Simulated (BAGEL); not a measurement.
**A workflow on CH3F (fluoromethane)**

Aim: a series of 15 runs (PBE0/def2-SVP, RI-MP2/def2-SVP) of CH3F. 

The calculation is run with BAGEL 1.2.2.

2 further runs of the same task are left out: 2 set aside as unsound or not needed.

**Experimental background.**

The species is fluoromethane, a symmetric top of C₃ᵥ symmetry, and most of the values are compiled ones from reference works. The compiled geometry has a C–F bond of 1.383 Å, a C–H bond of 1.100 Å and an H–C–H angle of 110.6° [6]; a rounded C–F length of 139 pm is also tabulated [10]. Hard X-ray diffraction on the fluid near and above its critical point gave a C–F distance of 1.416 ± 0.008 Å, independent of density [9]. This distance, called an equilibrium one in the source, comes from a Debye-equation fit with a separate displacement parameter [9]. It exceeds the compiled 1.383 Å by 0.033 Å, about four times its stated uncertainty, and is unusually long for this molecule, so it is a poor reference for the free-molecule geometry. The rotational constant B, perpendicular to the symmetry axis, is 25536.12 MHz [8]. An older microwave value of 0.851204 cm⁻¹ [7] is about 0.07% lower on conversion; the former is preferred because it matches the well-established ground-state constant.

The C–F stretch ν₃ of the isolated monomer lies at 1048.6 cm⁻¹ in the infrared [13]. An older compiled value puts the CH₃ deformation ν₂ at 1468 cm⁻¹ [14], but this figure is closer to the degenerate deformation ν₅, which lies slightly above ν₂, so the assignment is doubtful. The electric dipole moment is given as 6.19 × 10⁻³⁰ C m [1], 1.85 D [2] and 1.858 D [3], which agree to within 0.01 D. The mean static polarisability, from the dielectric constant, is 3.30 × 10⁻⁴⁰ C² m² J⁻¹ [1].

Photoelectron spectroscopy gives an adiabatic ionisation energy of 12.54 eV and a vertical one of 13.05 eV for the 2e orbital [4]; another compilation has 12.47 eV for the first ionisation energy [5]. The vertical value is the one to set beside a calculation at the fixed geometry of the neutral molecule. Core-level binding energies from X-ray photoelectron spectroscopy are 293.6 ± 0.2 eV for C 1s and 692.4 ± 0.2 eV for F 1s [11]. The proton affinity is 598.9 kJ/mol [12], and the C–F bond strength, for dissociation into CH₃ and F, is 460 kJ/mol [10]. Relative to a static calculation, anharmonicity lowers the C–F stretch by roughly 20–30 cm⁻¹, zero-point energy lowers the bond strength by roughly 25 kJ/mol, and the dielectric polarisability includes a positive vibrational part beyond the electronic one.

The compiled ¹H NMR shifts of the methyl protons are 4.26 ppm [18], 4.3 ppm [17] and 4.5 ppm [16], and the geminal ²J(H–H) coupling is −9.6 Hz [15]; these are suited only to coarse comparison.

Sources

[1] a printed reference work, on molecular polarisabilities and hyperpolarisabilities of small molecules
[2] a printed reference work, on gas-phase electric dipole moments of small molecules
[3] a printed reference work, on permittivity and dipole moments of gases
[4] a printed reference work, on ionization energies of small gas-phase molecules
[5] a printed reference work, on gas-phase proton affinities and ionisation energies
[6] a printed reference work, on calculated and experimental geometries of small molecules
[7] a printed reference work, on microwave rotational spectroscopy of symmetric top molecules
[8] a printed reference work, on rotational energy levels of symmetric rotor molecules
[9] "The structure of fluid trifluoromethane and methylfluoride" (2000, arXiv:cond-mat/0006157)
[10] a printed reference work, on naming, properties and preparation of alkyl halides
[11] a printed reference work, on core-level binding energies of small gas molecules
[12] a printed reference work, on gas-phase proton affinities of small molecules
[13] a printed reference work, on infrared predissociation spectroscopy of size-selected molecular clusters
[14] a printed reference work, on photoelectron spectra of fluoromethanes and halogenated ethane
[15] a printed reference work, on geminal proton coupling constants in NMR spectroscopy
[16] a printed reference work, on proton NMR chemical shifts of organic groups
[17] a printed reference work, on proton NMR shifts, units and azeotrope tables
[18] a printed reference work, on proton NMR chemical shifts and substituent effects

This is context; the session makes no direct comparison.

**1. Starting point**

The species is CH3F (5 atoms), meant as a singlet with charge 0. As SMILES, `CF`. One bond was lengthened or shortened from a relaxed shape.

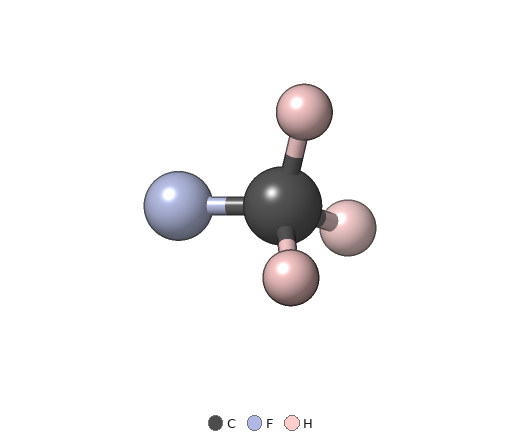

The structure, seen from a chosen angle (carbon dark grey, fluorine light blue, hydrogen pink).

**2. The energy at PBE0/def2-SVP (density fitting with svp-jkfit) (run 1)**

calc.json reads:

```json
{ "bagel" : [

{
  "title" : "molecule",
  "basis" : "svp",
  "df_basis" : "svp-jkfit",
  "angstrom" : false,
  "geometry" : [
    { "atom" : "C", "xyz" : [  0.22868521, -0.14854570, -0.03526040 ] },
    { "atom" : "F", "xyz" : [  2.06754935, -1.34265041, -0.31860782 ] },
    { "atom" : "H", "xyz" : [ -1.41159707, -1.39538700, -0.15960438 ] },
    { "atom" : "H", "xyz" : [  0.12645102,  1.29350430, -1.50886883 ] },
    { "atom" : "H", "xyz" : [  0.28707774,  0.75020804,  1.82215141 ] }
  ]
},
{ "title" : "ks", "xc_func" : "pbe0" },
{ "title" : "print", "file" : "orbitals.molden", "orbitals" : true }

]}
```

Run with:

```bash
$ BAGEL_NUM_THREADS=1 BAGEL calc.json > calc.out
```

What it wrote:

```text
* using 1 threads per process

  ===============================================================
  ===============================================================

  *** Geometry ***

  { "atom" : "C", "xyz" : [      0.228685,     -0.148546,     -0.035260 ] },
  { "atom" : "F", "xyz" : [      2.067549,     -1.342650,     -0.318608 ] },
  { "atom" : "H", "xyz" : [     -1.411597,     -1.395387,     -0.159604 ] },
  { "atom" : "H", "xyz" : [      0.126451,      1.293504,     -1.508869 ] },
  { "atom" : "H", "xyz" : [      0.287078,      0.750208,      1.822151 ] },

  Number of auxiliary basis functions:      206

  Since a DF basis is specified, we compute 2- and 3-index integrals:
    o Being stored without compression. Storage requirement is 0.003 GB

  Number of basis functions:       43
  Number of electrons      :       18

    * METHOD: MOLECULE                             0.06

  *** Kohn-Sham DFT ***

    * Removing 7420 points whose weight is below 1.00e-10
    * Grid points: 67110

  === Nuclear Repulsion ===
    41.7848143647

       - DIIS with orbital gradients will be used.

  === KS iteration (pbe0 / svp) ===
      0       -123.93097174          0.21840740           0.12
      1       -112.45461617          0.21506528           0.10
      2       -122.83090448          0.35238251           0.09
      3       -133.13123504          0.21337795           0.09
      4       -136.63958069          0.14561084           0.10
      5       -138.59455010          0.08203067           0.09
      6       -138.98423060          0.05859785           0.09
      7       -139.39003552          0.01935642           0.09
      8       -139.43828720          0.00233172           0.09
      9       -139.43893803          0.00007510           0.09
     10       -139.43893887          0.00001813           0.09
     11       -139.43893891          0.00000235           0.09
     12       -139.43893891          0.00000046           0.09
     13       -139.43893891          0.00000017           0.09
     14       -139.43893891          0.00000001           0.09
    * SCF iteration converged.

    * Permanent dipole moment:
           (    0.255972,    -0.166174,    -0.039445) a.u.

    * METHOD: KS                                   1.70

    * METHOD: PRINT                                0.01

  ===============================================================
```

Wall time 1.9 s (1 thread of Arm Neoverse N1, shared host); peak memory 0.15 GiB.

**3. Bond 2-1 at 1.376 A: the energy at RI-MP2/def2-SVP (density fitting with svp-jkfit) (run 2)**

job.json reads:

```json
{ "bagel": [

{
  "title": "molecule",
  "basis": "svp",
  "df_basis": "svp-jkfit",
  "angstrom": false,
  "geometry": [
    { "atom": "C", "xyz": [ -0.09573730,  0.06212475,  0.01472853 ] },
    { "atom": "F", "xyz": [  2.06754935, -1.34265041, -0.31860782 ] },
    { "atom": "H", "xyz": [ -1.73601958, -1.18471655, -0.10961545 ] },
    { "atom": "H", "xyz": [ -0.19797149,  1.50417475, -1.45887991 ] },
    { "atom": "H", "xyz": [ -0.03734477,  0.96087849,  1.87214033 ] }
  ]
},
{
  "title": "hf",
  "charge": 0
},
{
  "title": "mp2",
  "charge": 0,
  "ncore": 2
}

]}
```

Run with:

```bash
$ BAGEL_NUM_THREADS=1 BAGEL job.json > job.out
```

What it wrote:

```text
* using 1 threads per process

  ===============================================================
  ===============================================================

  *** Geometry ***

  { "atom" : "C", "xyz" : [     -0.095737,      0.062125,      0.014729 ] },
  { "atom" : "F", "xyz" : [      2.067549,     -1.342650,     -0.318608 ] },
  { "atom" : "H", "xyz" : [     -1.736020,     -1.184717,     -0.109615 ] },
  { "atom" : "H", "xyz" : [     -0.197971,      1.504175,     -1.458880 ] },
  { "atom" : "H", "xyz" : [     -0.037345,      0.960878,      1.872140 ] },

  Number of auxiliary basis functions:      206

  Since a DF basis is specified, we compute 2- and 3-index integrals:
    o Being stored without compression. Storage requirement is 0.003 GB

  Number of basis functions:       43
  Number of electrons      :       18

    * METHOD: MOLECULE                             0.05

  *** RHF ***

  === Nuclear Repulsion ===
    37.4520805891

      * DIIS with orbital gradients will be used.

  === RHF iteration (svp) ===
      0       -138.84968749          0.02211244           0.00
      1       -138.90932409          0.01218606           0.00
      2       -138.92882998          0.00196898           0.00
      3       -138.92943777          0.00042312           0.00
      4       -138.92945955          0.00007799           0.00
      5       -138.92946085          0.00002200           0.00
      6       -138.92946099          0.00000507           0.00
      7       -138.92946100          0.00000073           0.00
      8       -138.92946100          0.00000027           0.00
      9       -138.92946100          0.00000006           0.00
     10       -138.92946100          0.00000001           0.00
     11       -138.92946100          0.00000000           0.00
    * SCF iteration converged.

    * Permanent dipole moment:
           (    0.701467,    -0.455489,    -0.108088) a.u.

    * METHOD: HF                                   0.12

  *** RHF ***

  === Nuclear Repulsion ===
    37.4520805891

      * DIIS with orbital gradients will be used.

  === RHF iteration (svp) ===
      0       -138.92946100          0.00000000           0.00
    * SCF iteration converged.

    * Permanent dipole moment:
           (    0.701467,    -0.455489,    -0.108088) a.u.

  === DF-MP2 calculation ===

    * freezing 2 orbitals
    * 3-index integral transformation done
    * assembly done

      MP2 correlation energy:   -0.3317951881      0.00

      MP2 total energy:       -139.2612561884

    * METHOD: MP2                                  0.02

  ===============================================================
```

Wall time 0.34 s (1 thread of Arm Neoverse N1, shared host); peak memory 0.14 GiB.

Runs 3 to 12 aren't shown in full; the table further down has their settings and results.

**4. Bond 2-1 at 3.166 A: the energy at PBE0/def2-SVP (density fitting with svp-jkfit) (run 13)**

job.json reads:

```json
{ "bagel" : [

{
  "title" : "molecule",
  "basis" : "svp",
  "df_basis" : "svp-jkfit",
  "angstrom" : "false",
  "geometry" : [
    { "atom" : "C", "xyz" : [ -2.90818268,  1.88844678,  0.44809375 ] },
    { "atom" : "F", "xyz" : [  2.06754935, -1.34265041, -0.31860782 ] },
    { "atom" : "H", "xyz" : [ -4.54846496,  0.64160548,  0.32374977 ] },
    { "atom" : "H", "xyz" : [ -3.01041686,  3.33049679, -1.02551468 ] },
    { "atom" : "H", "xyz" : [ -2.84979014,  2.78720052,  2.30550556 ] }
  ]
},
{ "title" : "ks", "xc_func" : "pbe0" },
{ "title" : "print", "file" : "orbitals.molden", "orbitals" : "true" }

]}
```

Run with:

```bash
$ BAGEL_NUM_THREADS=1 BAGEL job.json > job.out
```

What it wrote:

```text
* using 1 threads per process

  ===============================================================
  ===============================================================

  *** Geometry ***

  { "atom" : "C", "xyz" : [     -2.908183,      1.888447,      0.448094 ] },
  { "atom" : "F", "xyz" : [      2.067549,     -1.342650,     -0.318608 ] },
  { "atom" : "H", "xyz" : [     -4.548465,      0.641605,      0.323750 ] },
  { "atom" : "H", "xyz" : [     -3.010417,      3.330497,     -1.025515 ] },
  { "atom" : "H", "xyz" : [     -2.849790,      2.787201,      2.305506 ] },

  Number of auxiliary basis functions:      206

  Since a DF basis is specified, we compute 2- and 3-index integrals:
    o Being stored without compression. Storage requirement is 0.003 GB

  Number of basis functions:       43
  Number of electrons      :       18

    * METHOD: MOLECULE                             0.05

  *** Kohn-Sham DFT ***

    * Removing 5463 points whose weight is below 1.00e-10
    * Grid points: 69067

  === Nuclear Repulsion ===
    22.5268693779

       - DIIS with orbital gradients will be used.

  === KS iteration (pbe0 / svp) ===
      0       -129.14430393          0.12842247           0.12
      1       -115.25682976          0.11119588           0.10
      2       -110.06615763          0.07587263           0.10
      3       -105.95633882          0.16075315           0.10
      4       -122.20839603          0.13860741           0.10
      5       -123.30196736          0.12508767           0.10
      6       -138.24130439          0.06659814           0.10
      7       -112.58339723          0.09760982           0.10
      8       -137.27241518          0.09600812           0.10
      9       -137.68457958          0.08871159           0.10
     10       -138.95710262          0.03127696           0.10
     11       -138.19339618          0.05056906           0.10
     12       -139.15283353          0.01799482           0.10
     13       -138.35700360          0.04073687           0.10
     14       -139.00063692          0.02670150           0.10
     15       -138.96413032          0.02992875           0.10
     16       -138.97259141          0.02924890           0.10
     17       -138.08791149          0.05524442           0.10
     18       -139.06043383          0.02235620           0.10
     19       -138.29081554          0.04462278           0.10
     20       -139.06761723          0.02183919           0.10
     21       -139.02820081          0.02465356           0.10
     22       -139.03376388          0.02388027           0.10
     23       -139.06028766          0.02214375           0.10
     24       -139.05055200          0.02254372           0.10
     25       -133.65405509          0.07827255           0.10
     26       -139.14943278          0.01755426           0.10
     27       -139.17126615          0.01597874           0.10
     28       -139.15984287          0.01868442           0.10
     29       -139.20271844          0.01424135           0.10
     30       -139.18771435          0.01936411           0.10
     31       -139.24707255          0.00103255           0.10
     32       -139.24720905          0.00056566           0.10
     33       -139.24724702          0.00034343           0.10
     34       -139.24727157          0.00012806           0.10
     35       -139.24727437          0.00001848           0.10
     36       -139.24727542          0.00000278           0.10
     37       -139.24727543          0.00000096           0.10
     38       -139.24727543          0.00000013           0.09
     39       -139.24727543          0.00000011           0.10
     40       -139.24727543          0.00000001           0.10
    * SCF iteration converged.

    * Permanent dipole moment:
           (    1.965526,    -1.276381,    -0.302864) a.u.

    * METHOD: KS                                   4.22

    * METHOD: PRINT                                0.01

  ===============================================================
```

Wall time 4.5 s (1 thread of Arm Neoverse N1, shared host); peak memory 0.16 GiB.

Run 14 isn't shown in full; the table further down has it.

**5. Bond 2-1 at 3.854 A: the energy at PBE0/def2-SVP (density fitting with svp-jkfit) (run 15)**

calc.json reads:

```json
{ "bagel": [

{
  "title": "molecule",
  "basis": "svp",
  "df_basis": "svp-jkfit",
  "geometry": [
    { "atom": "C", "xyz": [    -3.98990538,     2.59088444,     0.61477326 ] },
    { "atom": "F", "xyz": [     2.06754935,    -1.34265041,    -0.31860782 ] },
    { "atom": "H", "xyz": [    -5.63018765,     1.34404314,     0.49042928 ] },
    { "atom": "H", "xyz": [    -4.09213956,     4.03293444,    -0.85883517 ] },
    { "atom": "H", "xyz": [    -3.93151284,     3.48963818,     2.47218507 ] }
  ]
},

{ "title": "ks", "xc_func": "pbe0" },

{ "title": "print", "file": "orbitals.molden", "orbitals": true }

]}
```

Run with:

```bash
$ BAGEL_NUM_THREADS=1 BAGEL calc.json > calc.out
```

What it wrote:

```text
* using 1 threads per process

  ===============================================================
  ===============================================================

  *** Geometry ***

  { "atom" : "C", "xyz" : [     -3.989905,      2.590884,      0.614773 ] },
  { "atom" : "F", "xyz" : [      2.067549,     -1.342650,     -0.318608 ] },
  { "atom" : "H", "xyz" : [     -5.630188,      1.344043,      0.490429 ] },
  { "atom" : "H", "xyz" : [     -4.092140,      4.032934,     -0.858835 ] },
  { "atom" : "H", "xyz" : [     -3.931513,      3.489638,      2.472185 ] },

  Number of auxiliary basis functions:      206

  Since a DF basis is specified, we compute 2- and 3-index integrals:
    o Being stored without compression. Storage requirement is 0.003 GB

  Number of basis functions:       43
  Number of electrons      :       18

    * METHOD: MOLECULE                             0.05

  *** Kohn-Sham DFT ***

    * Removing 5221 points whose weight is below 1.00e-10
    * Grid points: 69309

  === Nuclear Repulsion ===
    20.3181223888

       - DIIS with orbital gradients will be used.

  === KS iteration (pbe0 / svp) ===
      0       -129.07762462          0.13188485           0.12
      1       -114.38682470          0.07988004           0.10
      2       -108.94772355          0.06939463           0.10
      3       -120.03232359          0.15431363           0.10
      4       -137.64380353          0.07855313           0.10
      5       -137.65260083          0.07475356           0.09
      6       -137.57133327          0.07660547           0.09
      7       -124.39031360          0.09254835           0.09
      8       -138.61443390          0.04962234           0.10
      9       -138.31158714          0.04268936           0.10
     10       -138.84238328          0.03628087           0.10
     11       -138.95860640          0.02613221           0.10
     12       -138.20892959          0.04839490           0.10
     13       -138.21955984          0.04782542           0.10
     14       -138.22983334          0.04702126           0.10
     15       -138.26402176          0.04523008           0.09
[... 76 lines of this table left out ...]
     92       -139.21915942          0.00015634           0.10
     93       -139.21916974          0.00026928           0.10
     94       -139.21918190          0.00002637           0.09
     95       -139.21918207          0.00000745           0.10
     96       -139.21918212          0.00000986           0.10
     97       -139.21918213          0.00000071           0.10
     98       -139.21918213          0.00000002           0.10
     99       -139.21918213          0.00000000           0.10
    * SCF iteration converged.

    * Permanent dipole moment:
           (    2.252708,    -1.462867,    -0.347114) a.u.

    * METHOD: KS                                   9.81

    * METHOD: PRINT                                0.01

  ===============================================================
```

Wall time 10 s (1 thread of Arm Neoverse N1, shared host); peak memory 0.16 GiB.

**6. All runs side by side**

```csv
run,level,frozen core orbitals,partner,energy (Eh),dipole moment (D),HOMO energy (eV),LUMO energy (eV),wall time
1,PBE0/def2-SVP (density fitting with svp-jkfit),–,bond 2-1 at 1.170 A,-139.438939,0.78,-8.95,2.44,1.9 s
2,RI-MP2/def2-SVP (density fitting with svp-jkfit),2,bond 2-1 at 1.376 A,-139.261256,–,–,–,0.34 s
3,PBE0/def2-SVP (density fitting with svp-jkfit),–,bond 2-1 at 1.376 A,-139.482813,1.81,-9.52,2.28,2 s
4,RI-MP2/def2-SVP (density fitting with svp-jkfit),2,bond 2-1 at 1.583 A,-139.240312,–,–,–,0.34 s
5,PBE0/def2-SVP (density fitting with svp-jkfit),–,bond 2-1 at 1.583 A,-139.460461,2.60,-9.62,0.98,2.1 s
6,RI-MP2/def2-SVP (density fitting with svp-jkfit),2,bond 2-1 at 1.858 A,-139.187250,–,–,–,0.34 s
7,PBE0/def2-SVP (density fitting with svp-jkfit),–,bond 2-1 at 1.858 A,-139.407545,3.46,-9.28,-1.71,2 s
8,RI-MP2/def2-SVP (density fitting with svp-jkfit),2,bond 2-1 at 2.202 A,-139.123626,–,–,–,0.36 s
9,PBE0/def2-SVP (density fitting with svp-jkfit),–,bond 2-1 at 2.202 A,-139.345848,4.33,-8.79,-3.69,2.4 s
10,RI-MP2/def2-SVP (density fitting with svp-jkfit),2,bond 2-1 at 2.615 A,-139.066268,–,–,–,0.34 s
11,PBE0/def2-SVP (density fitting with svp-jkfit),–,bond 2-1 at 2.615 A,-139.291750,5.16,-8.43,-4.96,4.5 s
12,RI-MP2/def2-SVP (density fitting with svp-jkfit),2,bond 2-1 at 3.166 A,-139.020889,–,–,–,0.38 s
13,PBE0/def2-SVP (density fitting with svp-jkfit),–,bond 2-1 at 3.166 A,-139.247275,6.01,-8.03,-5.82,4.5 s
14,RI-MP2/def2-SVP (density fitting with svp-jkfit),2,bond 2-1 at 3.854 A,-139.005405,–,–,–,0.38 s
15,PBE0/def2-SVP (density fitting with svp-jkfit),–,bond 2-1 at 3.854 A,-139.219182,6.88,-7.60,-6.28,10 s
```

**7. Outcome**

| quantity | value |
| --- | --- |
| bond 2-1 at 3.854 A, run 15: total energy | -139.21918 Eh |
| bond 2-1 at 3.854 A, run 15: dipole moment | 6.88 D |
| bond 2-1 at 3.854 A, run 15: HOMO energy | -7.60 eV |
| bond 2-1 at 3.854 A, run 15: LUMO energy | -6.28 eV |
| bond 2-1 at 3.854 A, run 15: HOMO–LUMO gap | 1.32 eV |

What this shows: In runs 10, 11, 12, 13, 14, 15 a closed-shell determinant meets a far-stretched bond, which it describes badly. All runs together took 32 s, the longest 10 s.
